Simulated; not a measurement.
# Se on an As site in GaAs

A defect calculation: Se on an As site in GaAs, supercell of 32 sites, in the charges +1, 0.

Method: DFT LDA, scalar-relativistic, plane waves, PAW.

**The experiment to reproduce.**

From a printed reference work, textbook, for a bulk crystal of GaAs at 298 K: lattice constant a 5.65325 ± 0.00002 Å.

The results are compared with them further down.

### Step 1. The structure to begin with

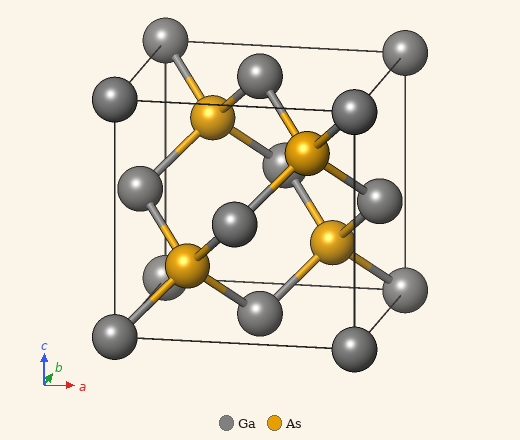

Start, viewed slightly off an axis; gallium grey, arsenic amber. Atoms on the faces are drawn again on the opposite ones. The cell drawn here is the conventional one.

Coordinates:

```
CELL_PARAMETERS angstrom
0.00000 2.87509 2.87509
2.87509 0.00000 2.87509
2.87509 2.87509 0.00000
ATOMIC_POSITIONS crystal
Ga 0.00000 0.00000 0.00000
As 0.75000 0.75000 0.75000
```

Source of the structure: the Materials Project (structure only).

### Step 2. Probe: one point at the start

input.yaml reads:

```yaml
crystal:
  lattice:
    - [0.0, 2.87509105, 2.87509105]
    - [2.87509105, 0.0, 2.87509105]
    - [2.87509105, 2.87509105, 0.0]
  atoms:
    - { symbol: Ga, position: [0.0, 0.0, 0.0] }
    - { symbol: As, position: [0.75, 0.75, 0.75] }
basis:
  ecutwfc: 420
kpoints:
  mp_grid: { grid: [6, 6, 6] }
hamiltonian:
  xc: lda
scf:
  occupations: { method: gaussian, width: 0.1 }
output:
  forces: true
  stress: true
  eigenvalues: true
```

Run with:

```sh
$ dft run input.yaml --threads 4 --pin off --max-ram 8192MiB --backend cpu --events-out ev --progress --plain --runs-dir out
```

What it wrote (excerpt; [...] marks lines left out):

```text
Warning: RAYON_NUM_THREADS=4 ignored (pool sized by the plan → 4); use --threads N
[...]
Pseudopotentials: kind: paw
Pseudopotential: Ga, paw, valence charge 13, recommended cutoff 420 eV (normal), Ga.paw
Pseudopotential: As, paw, valence charge 15, recommended cutoff 420 eV (normal), As.paw
Functional definition: SPW92
[...]
Crystal: 2 atoms, lattice volume = 47.532 Å³
Basis set: ecut = 420 eV, 941 PW (Γ)
Bands: 18, of which v1, the nominal top of the filled ones, is band 14 counted from 1 (13 counted from 0)
Symmetry: 24 space group operations
Space group: F-43m (ITA 216), of the structure as read, at distance tolerance 3.6e-5 Å
k-points: 16 of 216 (time reversal used)
[...]
SCF converged after 6 iterations
Free energy (F): -8481.213051 eV
[...]
E sigma→0 (E₀):  -8481.212671 eV
Entropy (-TS):   -0.000761 eV (-0.381 meV/atom)
Fermi energy:    7.242201 eV
[...]
--- Forces (eV/Å), atoms counted from 1 ---
  atom   1  Ga    -0.00000000     0.00000000    -0.00000000
  atom   2  As     0.00000000    -0.00000000     0.00000000
[...]
--- Stress (GPa, compression-positive) ---
       -4.667359      -0.000000      -0.000000
       -0.000000      -4.667359       0.000000
       -0.000000       0.000000      -4.667359
  P = ⅓ Tr σ = -4.6674 GPa (-46.674 kbar)
--- Band table (eV; the first three rows and the last of 16) ---
  k-point 0: bands = ["-28.0251", "-28.0251", "-28.0251", "-28.0168", "-28.0168", "-7.6140", "-7.6140", "-7.6140", "-7.5477", "-7.5477", "-5.2243", "7.1205", "7.2090", "7.2090", "7.2090", "10.8719", "10.8719", "10.8719"]
[...]
```

Run time: 0.47 s. Hardware: 4 threads of Arm Neoverse V2, shared host; peak memory 0.31 GiB.

From the probe: pressure -4.7 GPa, largest force 0.00 eV/Å, gap on this mesh none (metal). By this gap the next run takes a mesh of 12×12×12.

### Step 3. The relaxation

Edit input.yaml of step 2 so:

```diff
@@ -11,3 +11,3 @@
 kpoints:
-  mp_grid: { grid: [6, 6, 6] }
+  mp_grid: { grid: [12, 12, 12] }
 hamiltonian:
@@ -20 +20,10 @@
   eigenvalues: true
+  write_density: true
+  write_potential: true
+  elf: true
+  volumetric_format: npy
+relax:
+  adjacent_minimum: "off"
+  f_tol: 0.005
+  max_steps: 80
+  cell: { stress_tol: 0.05 }
```

Run with:

```sh
$ dft run input.yaml --threads 4 --pin off --max-ram 8192MiB --backend cpu --events-out ev --progress --plain --runs-dir out
```

What it wrote:

```text
Warning: RAYON_NUM_THREADS=4 ignored (pool sized by the plan → 4); use --threads N
Engine: dft, aarch64-unknown-linux-gnu
[... 4 set-up lines as earlier in the session ...]
  exchange = slater_x
  correlation = pw_c
Crystal: 2 atoms, lattice volume = 47.532 Å³
Basis set: ecut = 420 eV, 941 PW (Γ)
Bands: 18, of which v1, the nominal top of the filled ones, is band 14 counted from 1 (13 counted from 0)
[... 2 set-up lines as earlier in the session ...]
k-points: 72 of 1728 (time reversal used)
Non-local potential: Ga, projectors of the file, l = 0: 2, l = 1: 2, l = 2: 3, l = 3: 1
Non-local potential: As, projectors of the file, l = 0: 2, l = 1: 2, l = 2: 3, l = 3: 1
PAW form: soft (Blöchl's): semilocal exchange-correlation on the pseudo side does not see the compensation charge
PAW frozen core: Ga, regenerated for the run's functional, and the local potential with it (the file was generated under x = pbe(κ = 0.804, μ = 0.2195149727645171), c = pbe(β = 0.06672455060314922))
PAW frozen core: As, regenerated for the run's functional, and the local potential with it (the file was generated under x = pbe(κ = 0.804, μ = 0.2195149727645171), c = pbe(β = 0.06672455060314922))
PAW one-centre angular grid: Ga, 590 points (default); XC on 64 Gauss nodes
PAW one-centre angular grid: As, 590 points (default); XC on 64 Gauss nodes
Initial density: superposition of atomic densities (neutral atoms: chi_scale 0, normalization atom), corrected by the library's trained network
Initial wavefunctions: pseudopotential atomic-orbital guess
Functional: x = slater, c = lda
SCF iter   1: F=—  HF=-8481.243875 eV  |F-HF|=—  |Δ(HF+E_count)|=         —  Δρ=5.30e-3  dr2=9.72e-3  ethr=1.77e-3  ⟨swp⟩=5.3  Hψ=6030  notcnv=0
preconditioner: auto → none  [insulator: Δε(μ)=0.676 eV  Ē_g=15.226 eV  σ=0.100 eV  W_gap=0.77  n_scr=14 (ndim 8)  ℏωp=22.9 eV  f_vac=0.105  D(μ)=0.03/eV (n_scr^D=0)  ε∞_Penn≈3.3]
SCF iter   2: F=—  HF=-8481.240563 eV  |F-HF|=—  |Δ(HF+E_count)|=   3.31e-3  Δρ=2.58e-3  dr2=1.31e-3  ethr=3.47e-5  ⟨swp⟩=2.2  Hψ=2557  notcnv=0
SCF iter   3: F=—  HF=-8481.240445 eV  |F-HF|=—  |Δ(HF+E_count)|=   1.17e-4  Δρ=8.04e-4  dr2=2.37e-4  ethr=4.69e-6  ⟨swp⟩=2.0  Hψ=1930  notcnv=0
SCF iter   4: F=—  HF=-8481.240373 eV  |F-HF|=—  |Δ(HF+E_count)|=   7.26e-5  Δρ=2.70e-4  dr2=1.53e-5  ethr=8.46e-7  ⟨swp⟩=2.0  Hψ=1943  notcnv=0
SCF iter   5: F=—  HF=-8481.240371 eV  |F-HF|=—  |Δ(HF+E_count)|=   2.14e-6  Δρ=2.01e-5  dr2=1.04e-7  ethr=5.46e-8  ⟨swp⟩=2.0  Hψ=1798  notcnv=0
SCF iter   6: F=-8481.240371 eV  HF=-8481.240371 eV  |F-HF|=2.54e-8  |Δ(HF+E_count)|=   4.00e-9  Δρ=7.24e-6  dr2=1.32e-8  ethr=3.57e-10  ⟨swp⟩=8.6  Hψ=9354  notcnv=0
SCF 1 converged in 6 iterations: F = -8481.240371 eV  dr2 = 1.32e-8
relax step   1: F+E_penalty+E_count = -8481.24037065 eV  Δ(F+E_penalty+E_count) = +0.000e0 eV  max|allowed force component| = 1.411e-16 eV/Å  Δτ_max = 0.0000 Å  P = -4.782 GPa  Ω = 47.532 Å³  (6 SCF iters, dr2 threshold 1.00e-7 eV, accepted)
[... 14 lines left out ...]
relax step   2: F+E_penalty+E_count = -8481.29692325 eV  Δ(F+E_penalty+E_count) = -5.655e-2 eV  max|allowed force component| = 3.010e-17 eV/Å  Δτ_max = 0.0000 Å  P = -0.765 GPa  Ω = 44.449 Å³  energy of the carried Pulay correction = +5.232e-4 eV  (6 SCF iters, dr2 threshold 2.00e-7 eV, accepted)
[... 17 lines left out ...]
relax step   4: F+E_penalty+E_count = -8481.29813170 eV  Δ(F+E_penalty+E_count) = -1.650e-5 eV  max|allowed force component| = 2.400e-17 eV/Å  Δτ_max = 0.0000 Å  P = -0.003 GPa  Ω = 43.984 Å³  energy of the carried Pulay correction = +6.052e-4 eV  (3 SCF iters, dr2 threshold 4.14e-8 eV, accepted)
[... 10 lines left out ...]
relax step   5: F+E_penalty+E_count = -8481.29756328 eV  Δ(F+E_penalty+E_count) = +5.684e-4 eV  max|allowed force component| = 3.527e-17 eV/Å  Δτ_max = 0.0000 Å  P = -0.006 GPa  Ω = 43.984 Å³  stress off target by 5.66e-3 GPa  SCF on the basis re-selected at this cell (its energy is not comparable with the rows above)  (6 SCF iters)
[... 1 line left out ...]
SCF converged after 6 iterations
Free energy (F): -8481.297563 eV
Harris-Foulkes:  -8481.297563 eV  (|F-HF|=0.00e0)
Internal energy: -8481.297563 eV  (E = F + TS)
E sigma→0 (E₀):  -8481.297563 eV
Entropy (-TS):   -0.000000 eV (-0.000 meV/atom)
Fermi energy:    8.491611 eV
--- Per-component energies (eV) ---
  E_band       = -315.035914
  E_kinetic    = 220.937662
  E_local      = -3887.743092  (includes V_loc(G=0)·N_el)
  E_nonlocal   = -238.592239
  E_hartree    = 1958.217719
  E_xc         = -148.328585
  E_vxc        = -138.914596  (∫ρ·V_xc dr)
  E_paw        = -3666.630249  (= ΣΔE_a)
  E_vpaw       = -187.158934  (= ΣTr[D̂ρ^β])
  E_aug_tail   = -0.000107  (compensation charges beyond the density's cutoff)
  E_ewald      = -2722.962383
  E_core_change = 3.803710  (= ΣΔE_core)
  E_smearing   = -0.000000  (= −TS)
  E_closure    = 0.000000  (closes the sum)
  Σ components = -8481.297563   (vs F -8481.297563, Δ=0.00e0)
--- Forces (eV/Å), atoms counted from 1 ---
  atom   1  Ga    -0.00000000    -0.00000000     0.00000000
  atom   2  As     0.00000000     0.00000000     0.00000000
  max |Σ_I F_I| component: 5.90e-17 eV/Å
--- Stress (GPa, compression-positive) ---
       -0.005659      -0.000000       0.000000
       -0.000000      -0.005659       0.000000
       -0.000000       0.000000      -0.005659
  P = ⅓ Tr σ = -0.0057 GPa (-0.057 kbar)
--- Band table (eV; the first three rows and the last of 72) ---
  k-point 0: bands = ["-27.0886", "-27.0886", "-27.0886", "-27.0775", "-27.0775", "-6.7099", "-6.7099", "-6.7099", "-6.6250", "-6.6250", "-4.7399", "8.2379", "8.2379", "8.2379", "8.7242", "11.9334", "11.9334", "11.9334"]
  k-point 1: bands = ["-27.0886", "-27.0885", "-27.0885", "-27.0775", "-27.0775", "-6.7170", "-6.7081", "-6.7081", "-6.6252", "-6.6252", "-4.6549", "6.9846", "8.1186", "8.1186", "9.5834", "12.0872", "12.1085", "12.1085"]
  k-point 2: bands = ["-27.0885", "-27.0883", "-27.0883", "-27.0775", "-27.0775", "-6.7353", "-6.7034", "-6.7034", "-6.6253", "-6.6253", "-4.4074", "5.4494", "7.8399", "7.8399", "9.8334", "12.4977", "12.4977", "12.8979"]
  k-point 71: bands = ["-27.0883", "-27.0879", "-27.0866", "-27.0777", "-27.0768", "-6.8182", "-6.6758", "-6.6621", "-6.6368", "-6.6214", "-2.0660", "1.4370", "4.5555", "4.7462", "12.8914", "12.8993", "13.6262", "14.2068"]
--- Relaxed structure (4 steps of the walk, 4 accepted, 1 SCFs on fresh bases) ---
  F+E_penalty+E_count = -8481.29756328 eV   max|allowed force component| = 3.527e-17 eV/Å   (the final SCF, on the basis selected at the relaxed cell)
  cell:  # Å, volume = 43.9836 Å³
    - [-4.522142679194835e-34, 2.8016907953497006, 2.8016907953497006]
    - [2.8016907953497006, 6.19724623500926e-33, 2.8016907953497006]
    - [2.8016907953497006, 2.8016907953497006, 5.732293537007539e-33]
  atoms:
    - { symbol: Ga, position: [1.0742301641572324e-33, -8.962966195907535e-34, -1.0351545622132212e-33] }
    - { symbol: As, position: [0.7500000000000001, 0.7500000000000001, 0.7500000000000001] }
```

Wall time 8 s (4 threads of Arm Neoverse V2, shared host); peak memory 0.43 GiB.

The steps of the relaxation:

```csv
step,energy from step 1 (eV/cell),largest force component (eV/Å),pressure (GPa),volume (Å³)
1,0.0000,0.0000,-4.78,47.53
2,-0.0566,0.0000,-0.77,44.45
3,-0.0577,0.0000,0.13,43.91
4,-0.0578,0.0000,0.00,43.98
5,-0.0572,0.0000,-0.01,43.98
```

Step 1 is the start. Step 5 repeats the geometry before it on a plane-wave basis chosen anew for that cell, so its energy need not be comparable with the rows above.

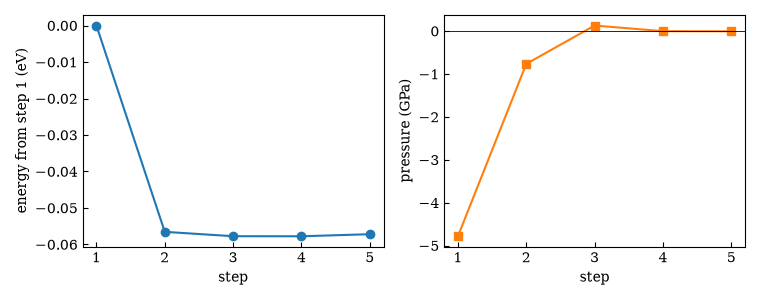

Energy and pressure along the relaxation.

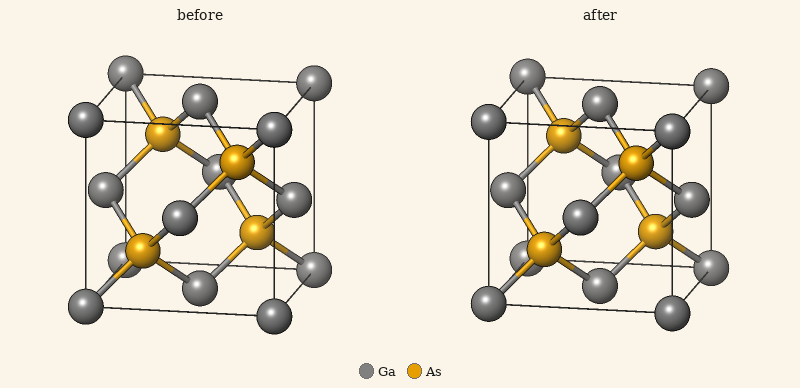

Before and after, at one scale.

Lengths and angles in the start's conventional setting:

|  | before | after | change |
| --- | --- | --- | --- |
| a (Å) | 5.750 | 5.603 | -2.6 % |
| b (Å) | 5.750 | 5.603 | -2.6 % |
| c (Å) | 5.750 | 5.603 | -2.6 % |
| volume (Å³/atom) | 23.77 | 21.99 | -7.5 % |
| shortest distance (Å) | 2.490 | 2.426 | -2.6 % |
| space group (0.01 Å) | F-43m | F-43m | same |

Forces and stress were held to the start's 24 operations: a distortion of lower symmetry was not tested.

The maps below are laid out on this run's own conventional cell (a, b, c = 5.603, 5.603, 5.603 Å).

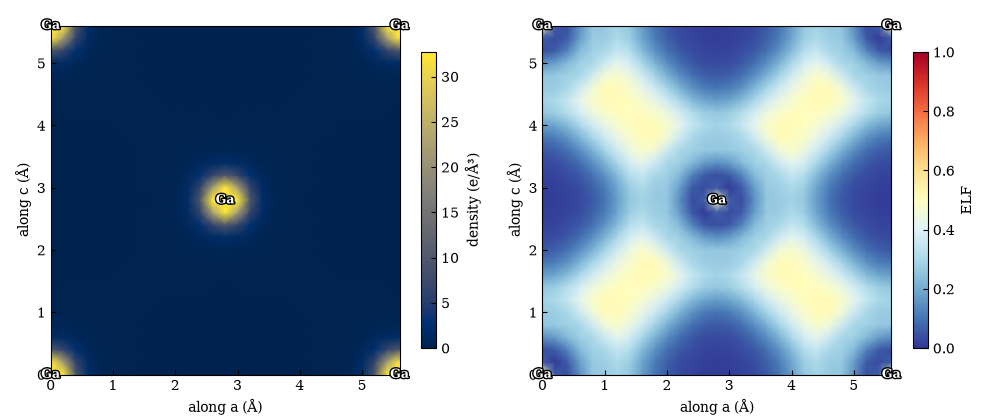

Density (left) and ELF (right) in a lattice plane of the grid's cell (edges 5.60 and 5.60 Å, at 0.000 of the third edge), which holds Ga. Only atoms in the plane are labelled; the density scale stops at 32.71 e/Å³. Both are smooth fields of the valence electrons: close to the nuclei they are not physical.

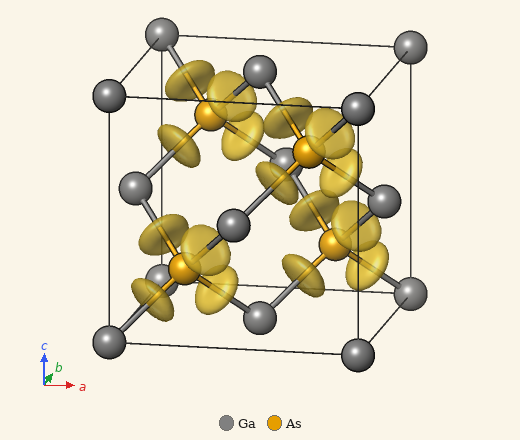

Surface of ELF = 0.70, drawn in one cell.

Outside the cores ELF peaks at 0.76 on the As–Ga line, 1.0 Å from As.

### Step 4. Changing settings: mp_grid.grid [8, 8, 8]

input.yaml reads:

```yaml
crystal:
  lattice:
    - [0.0, 2.8016907953, 2.8016907953]
    - [2.8016907953, 0.0, 2.8016907953]
    - [2.8016907953, 2.8016907953, 0.0]
  atoms:
    - { symbol: Ga, position: [0.0, 0.0, 0.0] }
    - { symbol: As, position: [0.75, 0.75, 0.75] }
basis:
  ecutwfc: 420
kpoints:
  mp_grid: { grid: [8, 8, 8] }
hamiltonian:
  xc: lda
scf:
  occupations: { method: gaussian, width: 0.1 }
output:
  forces: true
  eigenvalues: true
  stress: true
```

Run with:

```sh
$ dft run input.yaml --threads 4 --pin off --max-ram 8192MiB --backend cpu --events-out ev --progress --plain --runs-dir out
```

What it wrote (excerpt; [...] marks lines left out):

```text
Warning: RAYON_NUM_THREADS=4 ignored (pool sized by the plan → 4); use --threads N
[...]
[... 4 set-up lines as earlier in the session ...]
[...]
Crystal: 2 atoms, lattice volume = 43.984 Å³
Basis set: ecut = 420 eV, 869 PW (Γ)
[...]
  atom   2  As     0.00000000    -0.00000000    -0.00000000
[...]
--- Stress (GPa, compression-positive) ---
       -0.033721       0.000000      -0.000000
       -0.000000      -0.033721       0.000000
       -0.000000       0.000000      -0.033721
  P = ⅓ Tr σ = -0.0337 GPa (-0.337 kbar)
--- Band table (eV; the first three rows and the last of 29) ---
  k-point 0: bands = ["-27.0836", "-27.0836", "-27.0836", "-27.0725", "-27.0725", "-6.7113", "-6.7113", "-6.7113", "-6.6265", "-6.6265", "-4.7378", "8.2404", "8.2404", "8.2404", "8.7255", "11.9337", "11.9337", "11.9337"]
[...]
```

It took 0.62 s on 4 threads of Arm Neoverse V2, shared host; peak memory 0.32 GiB.

```
    run     ending  energy change  pressure (GPa)  gap (eV)  force (eV/Å)  cycles    time
 step 3  converged              0             0.0      0.49          0.00       -     8 s
variant  converged  +2.6 meV/atom             0.0      0.49          0.00       6  0.62 s
```

Changing the k-point mesh moves the energy by +2.6 meV/atom. The energy is not variational in the mesh, so the sign tells nothing.

### Step 5. Second relaxation

Edit input.yaml of step 3 so:

```diff
@@ -2,5 +2,5 @@
   lattice:
-    - [0.0, 2.87509105, 2.87509105]
-    - [2.87509105, 0.0, 2.87509105]
-    - [2.87509105, 2.87509105, 0.0]
+    - [0.0, 2.8016907953, 2.8016907953]
+    - [2.8016907953, 0.0, 2.8016907953]
+    - [2.8016907953, 2.8016907953, 0.0]
   atoms:
@@ -15,3 +15,3 @@
 scf:
-  occupations: { method: gaussian, width: 0.1 }
+  occupations: { method: gaussian, width: 0.02 }
 output:
```

Run with:

```sh
$ dft run input.yaml --threads 4 --pin off --max-ram 8192MiB --backend cpu --events-out ev --progress --plain --runs-dir out
```

What it wrote (excerpt; [...] marks lines left out):

```text
Warning: RAYON_NUM_THREADS=4 ignored (pool sized by the plan → 4); use --threads N
[...]
[... 4 set-up lines as earlier in the session ...]
[...]
Crystal: 2 atoms, lattice volume = 43.984 Å³
Basis set: ecut = 420 eV, 869 PW (Γ)
[...]
--- Relaxed structure (1 steps of the walk, 1 accepted, 1 SCFs on fresh bases) ---
  F+E_penalty+E_count = -8481.29756326 eV   max|allowed force component| = 1.203e-16 eV/Å   (the final SCF, on the basis selected at the relaxed cell)
  cell:  # Å, volume = 43.9836 Å³
    - [0.0, 2.8016907953, 2.8016907953]
    - [2.8016907953, 0.0, 2.8016907953]
    - [2.8016907953, 2.8016907953, 0.0]
  atoms:
    - { symbol: Ga, position: [0.0, 0.0, 0.0] }
    - { symbol: As, position: [0.75, 0.75, 0.75] }
```

Run time: 3.1 s. Hardware: 4 threads of Arm Neoverse V2, shared host; peak memory 0.4 GiB.

Step by step:

| step | E - E(step 1) (eV/cell) | largest force component (eV/Å) | pressure (GPa) | volume (Å³) |
| --- | --- | --- | --- | --- |
| 1 | 0.0000 | 0.0000 | -0.01 | 43.98 |
| 2 | 0.0000 | 0.0000 | -0.01 | 43.98 |

Step 1 is the start. Step 2 repeats the geometry before it on a plane-wave basis chosen anew for that cell, so its energy need not be comparable with the rows above.

Lengths and angles in the start's conventional setting:

|  | before | after | change |
| --- | --- | --- | --- |
| a (Å) | 5.603 | 5.603 | 0.0 % |
| b (Å) | 5.603 | 5.603 | 0.0 % |
| c (Å) | 5.603 | 5.603 | 0.0 % |
| volume (Å³/atom) | 21.99 | 21.99 | 0.0 % |
| shortest distance (Å) | 2.426 | 2.426 | 0.0 % |
| space group (0.01 Å) | F-43m | F-43m | same |

The run keeps the 24 symmetry operations of the start, so it could not have lowered the symmetry.

Axes a, b and c in the maps are those of this run's conventional cell (a, b, c = 5.603, 5.603, 5.603 Å).

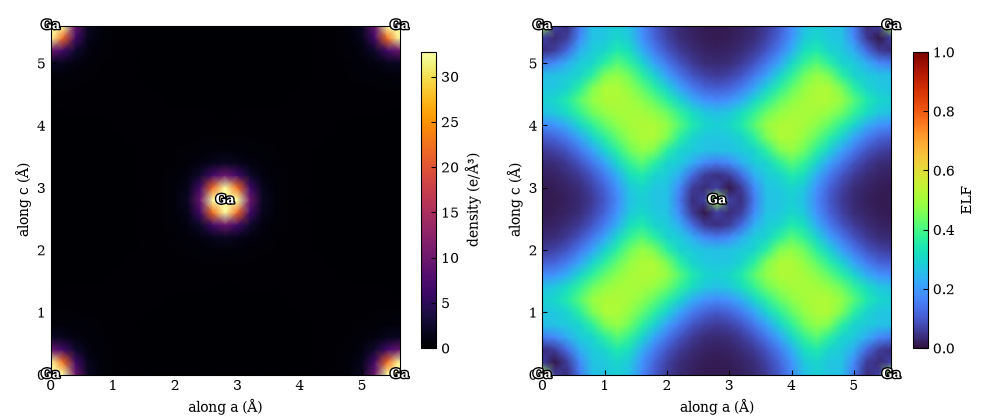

Density (left) and ELF (right) in a lattice plane of the grid's cell (edges 5.60 and 5.60 Å, at 0.000 of the third edge), which holds Ga. Only atoms in the plane are labelled; the density scale stops at 32.71 e/Å³. Both are smooth fields of the valence electrons: close to the nuclei they are not physical.

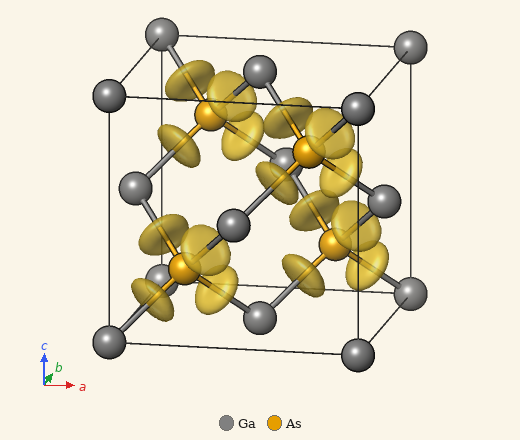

Surface of ELF = 0.70, drawn in one cell.

Outside the cores ELF peaks at 0.76 on the As–Ga line, 1.0 Å from As.

[end of part 1 of 3]
